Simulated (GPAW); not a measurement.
**One shape, several levels: CaF (SMILES [F][Ca])**

Wanted: a comparison of 3 runs (ULDA (PW92)/real-space grid, UBLYP-D4/sz(dzp), UPBE/dzp) of CaF. 

Program for the calculation: GPAW 26.7.0.

7 further runs of the same task are left out: 3 that didn't finish, 4 set aside as unsound or not needed.

**Experimental background.**

CaF is a diatomic radical with a ²Σ⁺ ground state. Millimetre and submillimetre absorption by the gas, made by reacting metal vapour with fluorine atoms, gives a compiled rotational constant B₀ of 10.2675 GHz for the main isotopologue [7]. This constant includes zero-point vibration; the equilibrium constant is larger by roughly 0.04 GHz. A compiled equilibrium bond length of 1.967 Å from ultraviolet spectroscopy [4] is too long, by roughly 0.015 Å, to agree with this rotational constant.

Compiled energies for separation into Ca and F are 125 kcal/mol [6] and 127 kcal/mol [5]. Zero-point energy places the dissociation energy at 0 K roughly 0.8 kcal/mol below the depth of the potential well. The compiled enthalpy of formation of the gas is −65.0 kcal/mol at 298.15 K and −64.76 kcal/mol at 0 K [1].

The compiled electronic g-values, expressed as differences from 2, are (20 ± 5) × 10⁻⁴ parallel to the axis and (0 ± 10) × 10⁻⁴ perpendicular to it [3]; they probably come from molecules isolated in a solid matrix, not from the free gas. Because the reference is 2, the parallel value agrees with that of the free electron.

In the lowest level of A ²Π₁/₂ (v′ = 0), the ¹⁹F hyperfine interval between F = 1 and F = 0 is 4.8 ± 1.1 MHz, obtained by fitting a model to laser-induced fluorescence measured over a range of intensities in a pulsed supersonic beam [2].

Sources

[1] a printed reference work, on thermochemical properties of cadmium and calcium compounds
[2] "Lifetime of the A(v'=0) state and Franck-Condon factor of the A-X(0-0) transition of CaF measured by the saturation of laser-induced fluorescence" (2008, arXiv:0809.1150)
[3] a printed reference work, on relativistic calculation of molecular electronic g-tensors
[4] a printed reference work, on gas-phase structures of small inorganic molecules
[5] a printed reference work, on bond energies and atomization of binary compounds
[6] a printed reference work, on flame atomization and dissociation of metal compounds
[7] a printed reference work, on millimeter-wave rotational spectroscopy of metal-containing small molecules

The runs below aren't set against these values.

## Step 1: The molecule

CaF: 2 atoms, total charge 0, spin state doublet. As SMILES, `[F][Ca]`. The shape comes from GFN2-xTB, which is rough for such elements, and wasn't checked as a minimum.

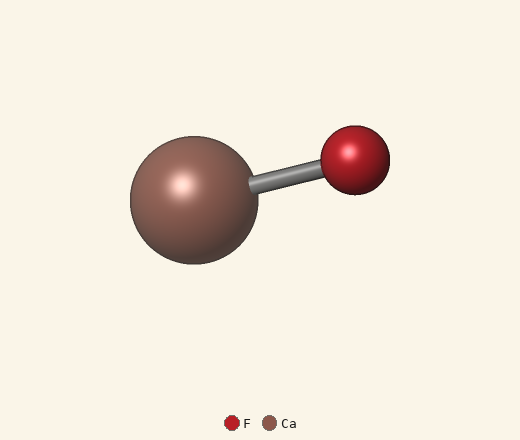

The structure, seen from a chosen angle (fluorine red, calcium brown).

## Step 2: Energy and one-electron properties at ULDA (PW92)/real-space grid (scalar-relativistic datasets) (run 1)

Contents of caf.py:

```python
import numpy as np
from ase import Atoms
from ase.units import Debye
from gpaw import GPAW
from gpaw.utilities.adjust_cell import adjust_cell

system = Atoms("FCa",
    positions=[[  0.000000,   0.000000,   0.000000],
               [  0.000000,   0.000000,   1.852950]])
adjust_cell(system, 4.5, h=0.18)
system.set_initial_magnetic_moments([1.0, 0.0])

calculator = GPAW(mode="fd",
                  h=0.18,
                  xc="LDA",
                  occupations={"name": "fermi-dirac", "width": 0.0, "fixmagmom": True},
                  maxiter=100,
                  poissonsolver={"name": "fast"},
                  symmetry="off",
                  txt="-")
system.calc = calculator

energy = system.get_potential_energy()
print(f"Energy                  {energy:.5f} eV")
forces = system.get_forces()
print("Forces (eV/Ang)")
for symbol, f in zip(system.symbols, forces):
    print(f'{symbol:2} {f[0]:9.4f} {f[1]:9.4f} {f[2]:9.4f}')
dipole = system.get_dipole_moment() / Debye
print(f"Dipole = {np.linalg.norm(dipole):.3f} D")
print("Moments:", system.get_magnetic_moments().round(3))
```

Run with:

```sh
python caf.py > caf.log
```

Output:

```text
[...]
Number of symmetries: 1
[...]
  Number of IBZ points: 1
[...]
Spin-components: 2 (collinear spins)
Bands:           9
[...]
  Valence electrons: 17.0
[...]
  Grid points: [52 52 64]
  Charge: 0.0  # |e|
[...]
    cutoffs:
[...]
occupation numbers:
  Fixed magnetic moment: 1.000
[...]
xc functional:
  name: None
[...]
|iter     |     time |      energy | eigst |  dens |  magmom |
[...]
|iter:   1| 00:00:03 |   -7.985908 | +0.93 |       |  +1.0083|
[...]
|iter:  25| 00:00:32 |   -7.362022c| -7.48c| -4.97c|  +1.0000|
Converged in 25 steps
[...]
Energy contributions relative to reference atoms: (reference = -21165.371647)
Energy contributions:
  Kinetic:          10.437339
  Coulomb:          -7.405827
  Zero:             -0.486075
  External:          0.000000
  Xc:               -9.907458
  Entropy:           0.000000
  Spinorbit:         0.000000
  ----------------------------
  Free energy:      -7.362022
  Extrapolated:     -7.362022
dipole moment: (-0.000000, 0.000000, 0.606798)  # |e|*Ang
Total magnetic moment: (0.000000, 0.000000, 1.000000)
Local magnetic moments
|        x |        y |         z |
|----------|----------|-----------|
| 0.000000 | 0.000000 | -0.006149 |  # F    0
| 0.000000 | 0.000000 |  0.075841 |  # Ca   1
Fermi levels: inf, -2.980
Eigenvalues  # (at kpt = [0.000, 0.000, 0.000])
| band index |      eig [eV] | occ [0-1] |      eig [eV] | occ [0-1] |
|------------|---------------|-----------|---------------|-----------|
|          0 |       -45.103 |     1.000 |       -45.020 |     1.000 |
|          1 |       -28.213 |     1.000 |       -28.156 |     1.000 |
|          2 |       -26.441 |     1.000 |       -26.344 |     1.000 |
|          3 |       -26.441 |     1.000 |       -26.344 |     1.000 |
|          4 |       -24.457 |     1.000 |       -24.393 |     1.000 |
|          5 |        -8.421 |     1.000 |        -8.413 |     1.000 |
|          6 |        -8.421 |     1.000 |        -8.413 |     1.000 |
|          7 |        -8.406 |     1.000 |        -8.391 |     1.000 |
|          8 |        -3.403 |     1.000 |        -2.557 |     0.000 |
Could not find a gap
[...]
Force computation time: 0.063  # s
Forces (eV/Ang)
F    -0.0000   -0.0000   -1.4471
Ca   -0.0000    0.0000    1.2582
Dipole = 2.915 D
Moments: [-0.006  0.076]
```

Run time: 32 s. Hardware: 1 thread of Arm Neoverse V1, shared host; peak memory 0.52 GiB.

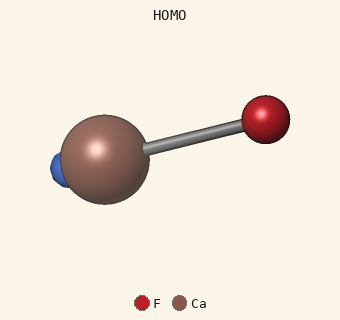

Frontier orbitals of this run (spin up), surfaces at ±0.2 Å^-3/2.

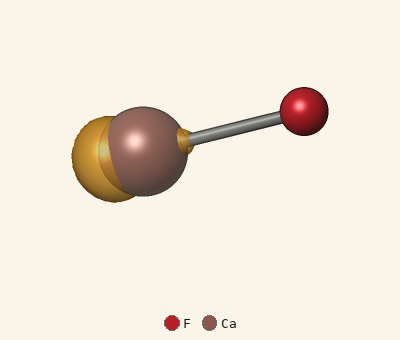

Spin density, surfaces at ±0.03 e/Å³.

## Step 3: Energy and one-electron properties at UBLYP-D4/sz(dzp) (scalar-relativistic datasets) (run 2)

Contents of calc.py:

```python
import numpy as np
from ase import Atoms
from ase.calculators.mixing import SumCalculator
from ase.units import Bohr, Debye
from dftd4.ase import DFTD4
from gpaw import GPAW, setup_paths
from gpaw.analyse.hirshfeld import HirshfeldPartitioning
from gpaw.atom.configurations import parameters
from gpaw.atom.generator import Generator
from gpaw.utilities.adjust_cell import adjust_cell

# Set up the molecule
positions_bohr = np.array(
              [[  0.000000,   0.000000,   0.000000],
               [  0.000000,   0.000000,   3.501568]])
atoms = Atoms(["F", "Ca"], positions=positions_bohr * Bohr)
adjust_cell(atoms, 6.5, h=0.18)
atoms.set_initial_magnetic_moments([0.5, 0.5])

# Generate the setups first
for symbol in ["Ca", "F"]:
    Generator(symbol, xcname="BLYP", scalarrel=True, nofiles=True, txt=None).run(**parameters[symbol])
setup_paths.insert(0, ".")

# Calculator
calculator = GPAW(mode="lcao",
                  basis="sz(dzp)",
                  h=0.18,
                  xc="BLYP",
                  occupations={"name": "fermi-dirac", "width": 0.0, "fixmagmom": True},
                  maxiter=120,
                  symmetry="off",
                  legacy_gpaw=True,
                  txt="-")
atoms.calc = SumCalculator([DFTD4(method="BLYP"), calculator])

energy = atoms.get_potential_energy()
print(f"Energy                  {energy:.5f} eV")
forces = atoms.get_forces()
print("Forces (eV/Ang)")
for symbol, f in zip(atoms.symbols, forces):
    print(f'{symbol:2} {f[0]:9.4f} {f[1]:9.4f} {f[2]:9.4f}')
dipole = calculator.get_dipole_moment(atoms) / Debye
print(f"Dipole = {np.linalg.norm(dipole):.3f} D")
print("Moments:", calculator.get_magnetic_moments(atoms).round(3))
hirshfeld = HirshfeldPartitioning(calculator)
charges = hirshfeld.get_charges()
volumes = hirshfeld.get_effective_volume_ratios()
for symbol, q, v in zip(atoms.symbols, charges, volumes):
    print(f'{symbol:2} charge {q:7.3f}  volume ratio {v:6.3f}')
```

Run with:

```sh
python3 -u calc.py | tee calc.out
```

Output:

```text
[...]
    cutoffs:
[...]
  Total Charge: 0.000000
[...]
Number of atoms: 2
[...]
Number of bands in calculation: 9
Number of valence electrons: 17
[...]
iter:   1 hh:mm:ss    -5.011683        c          +0.7655
[...]
iter:  12 hh:mm:ss    -4.719476c       c -4.62c   +1.0000
Converged after 12 iterations.
Dipole moment: (-0.000000, 0.000000, 0.375460) |e|*Ang
Total magnetic moment: (0.000000, 0.000000, 1.000003)
Local magnetic moments:
   0 F  ( 0.000000,  0.000000, -0.002138)
   1 Ca ( 0.000000,  0.000000,  0.098190)
Energy contributions relative to reference atoms: (reference = -21233.972084)
Kinetic:        +44.164017
Potential:      -35.859638
External:        +0.000000
XC:             -13.024146
Entropy (-ST):   +0.000000
Local:           +0.000291
SIC:             +0.000000
--------------------------
Free energy:     -4.719476
Extrapolated:    -4.719476
Spin contamination: 0.005847 electrons
                   Up                     Down
 Band  Eigenvalues  Occupancy  Eigenvalues  Occupancy
    0    -44.08956    1.00000    -43.98852    1.00000
    1    -27.12645    1.00000    -27.05535    1.00000
    2    -25.25864    1.00000    -25.17284    1.00000
    3    -25.25863    1.00000    -25.17283    1.00000
    4    -23.26094    1.00000    -23.17280    1.00000
    5     -6.91144    1.00000     -6.90932    1.00000
    6     -6.91143    1.00000     -6.90932    1.00000
    7     -6.66274    1.00000     -6.63802    1.00000
    8     -2.81154    1.00000     -2.02446    0.00000
Fermi levels: inf, -2.41800
[...]
Forces (eV/Ang)
F    -0.0000    0.0000   -1.7112
Ca   -0.0000    0.0000    1.6866
Dipole = 1.803 D
Moments: [-0.002  0.098]
F  charge  -0.278  volume ratio  1.025
Ca charge   0.281  volume ratio  0.807
```

Run time: 40 s. Hardware: 1 thread of Arm Neoverse V1, shared host; peak memory 1.2 GiB.

Atomic charges (e):

```tsv
atom	Hirshfeld
F1	-0.278
Ca2	+0.281
```

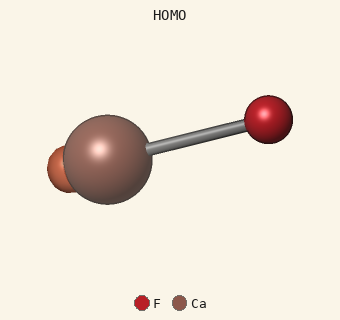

Frontier orbitals of this run (spin up), surfaces at ±0.2 Å^-3/2.

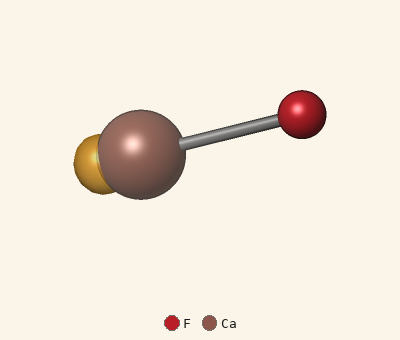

Spin density, surfaces at ±0.03 e/Å³.

## Step 4: Energy and one-electron properties at UPBE/dzp (scalar-relativistic datasets) (run 3)

Contents of sp.py:

```python
from ase.io.zmatrix import parse_zmatrix
from gpaw import GPAW

zmat = """
F
Ca 1 r2
"""
values = dict(r2=1.85295)
atoms = parse_zmatrix(zmat, defs=values)
atoms.center(vacuum=4.5)
atoms.set_initial_magnetic_moments([0.5, 0.5])

gpaw_calc = GPAW(mode='lcao',
                 basis='dzp',
                 h=0.2,
                 xc='PBE',
                 occupations={'name': 'fermi-dirac', 'width': 0.0, 'fixmagmom': True},
                 maxiter=150,
                 symmetry='off',
                 txt='-')
atoms.calc = gpaw_calc

energy = atoms.get_potential_energy()
print(f'Energy: {energy:.5f} eV')
forces = atoms.get_forces()
print('Forces (eV/Ang)')
for symbol, f in zip(atoms.symbols, forces):
    print(f'{symbol:2} {f[0]:9.4f} {f[1]:9.4f} {f[2]:9.4f}')
print('Moments:', atoms.get_magnetic_moments().round(3))

nsc = {}
for xc in ['GGA_X_N12+GGA_C_N12', 'LDA', 'GGA_X_B88+GGA_C_PW91', 'PBEsol', 'AM05']:
    nsc[xc] = energy + gpaw_calc.get_xc_difference(xc)
    print(f'{xc:32} {nsc[xc]:12.4f} eV')
```

Run with:

```sh
python3 -u sp.py | tee sp.out
```

Output:

```text
[...]
Number of symmetries: 1
[...]
  Number of IBZ points: 1
[...]
basis functions: 42
Spin-components: 2 (collinear spins)
Bands:           9
[...]
  Valence electrons: 17.0
[...]
  Grid points: [56 44 44]
  Charge: 0.0  # |e|
[...]
    cutoffs:
[...]
occupation numbers:
  Fixed magnetic moment: 1.000
[...]
xc functional:
  name: PBE with 2 nearest neighbor stencil
[...]
|iter     |     time |      energy | eigst |  dens |  magmom |
[...]
|iter:   1| 00:00:03 |   -5.759299 |      c|       |  +0.7652|
[...]
|iter:   9| 00:00:07 |   -5.740546c|      c| -4.24c|  +0.9997|
Converged in 9 steps
[...]
Energy contributions relative to reference atoms: (reference = -21224.950017)
Energy contributions:
  Kinetic:          17.247601
  Coulomb:         -13.098017
  Zero:              0.223159
  External:          0.000000
  Xc:              -10.113289
  Entropy:           0.000000
  Spinorbit:         0.000000
  ----------------------------
  Free energy:      -5.740546
  Extrapolated:     -5.740546
dipole moment: (0.483263, 0.000000, -0.000000)  # |e|*Ang
Total magnetic moment: (0.000000, 0.000000, 0.999726)
Local magnetic moments
|        x |        y |         z |
|----------|----------|-----------|
| 0.000000 | 0.000000 | -0.005031 |  # F    0
| 0.000000 | 0.000000 |  0.076198 |  # Ca   1
Fermi levels: inf, -2.664
Eigenvalues  # (at kpt = [0.000, 0.000, 0.000])
| band index |      eig [eV] | occ [0-1] |      eig [eV] | occ [0-1] |
|------------|---------------|-----------|---------------|-----------|
|          0 |       -45.140 |     1.000 |       -45.044 |     1.000 |
|          1 |       -28.059 |     1.000 |       -27.996 |     1.000 |
|          2 |       -26.239 |     1.000 |       -26.130 |     1.000 |
|          3 |       -26.239 |     1.000 |       -26.130 |     1.000 |
|          4 |       -24.321 |     1.000 |       -24.241 |     1.000 |
|          5 |        -7.880 |     1.000 |        -7.860 |     1.000 |
|          6 |        -7.865 |     1.000 |        -7.859 |     1.000 |
|          7 |        -7.865 |     1.000 |        -7.859 |     1.000 |
|          8 |        -3.163 |     1.000 |        -2.164 |     0.000 |
Could not find a gap
[...]
Forces (eV/Ang)
F    -1.8997   -0.0000    0.0000
Ca    2.0032   -0.0000    0.0000
Moments: [-0.005  0.076]
GGA_X_N12+GGA_C_N12                  -12.9869 eV
LDA                                   53.5027 eV
GGA_X_B88+GGA_C_PW91                 -14.9465 eV
PBEsol                                25.4411 eV
AM05                                  47.4946 eV
```

Run time: 11 s. Hardware: 1 thread of Arm Neoverse V1, shared host; peak memory 0.45 GiB.

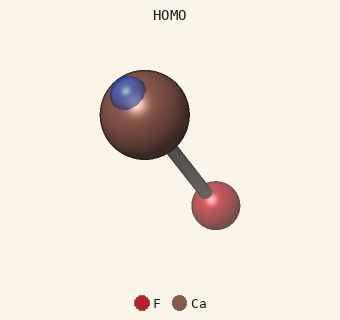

Frontier orbitals of this run (spin up), surfaces at ±0.2 Å^-3/2.

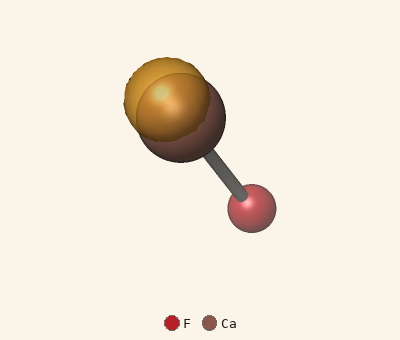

Spin density, surfaces at ±0.03 e/Å³.

## Step 5: Overview of the runs

```tsv
run	level	mode	vacuum round the molecule	energy (Eh)	dipole moment (D)	HOMO energy (eV)	LUMO energy (eV)	wall time
1	ULDA (PW92)/real-space grid (scalar-relativistic datasets)	fd	4.5	-778.083611	2.91	-3.40	-2.56	32 s
2	UBLYP-D4/sz(dzp) (scalar-relativistic datasets)	lcao	6.5	-780.509768	1.80	-2.81	-2.02	40 s
3	UPBE/dzp (scalar-relativistic datasets)	lcao	4.5	-780.213488	2.32	-3.16	-2.16	11 s
```

## Step 6: Outcome

| quantity | value |
| --- | --- |
| run 3: energy as printed (from the program's reference atoms) | -5.7405 eV |
| run 3: dipole moment | 2.32 D |
| run 3: HOMO energy (highest over α and β) | -3.16 eV |
| run 3: LUMO energy (lowest over α and β) | -2.16 eV |

What this shows: The dipole moment (its size) runs from 1.80 D (UBLYP-D4/sz(dzp)) to 2.91 D (ULDA (PW92)/real-space grid). The two ends differ in method and basis. Totals of different functionals can't be ranked against each other. All runs together took 83 s, the longest 40 s.
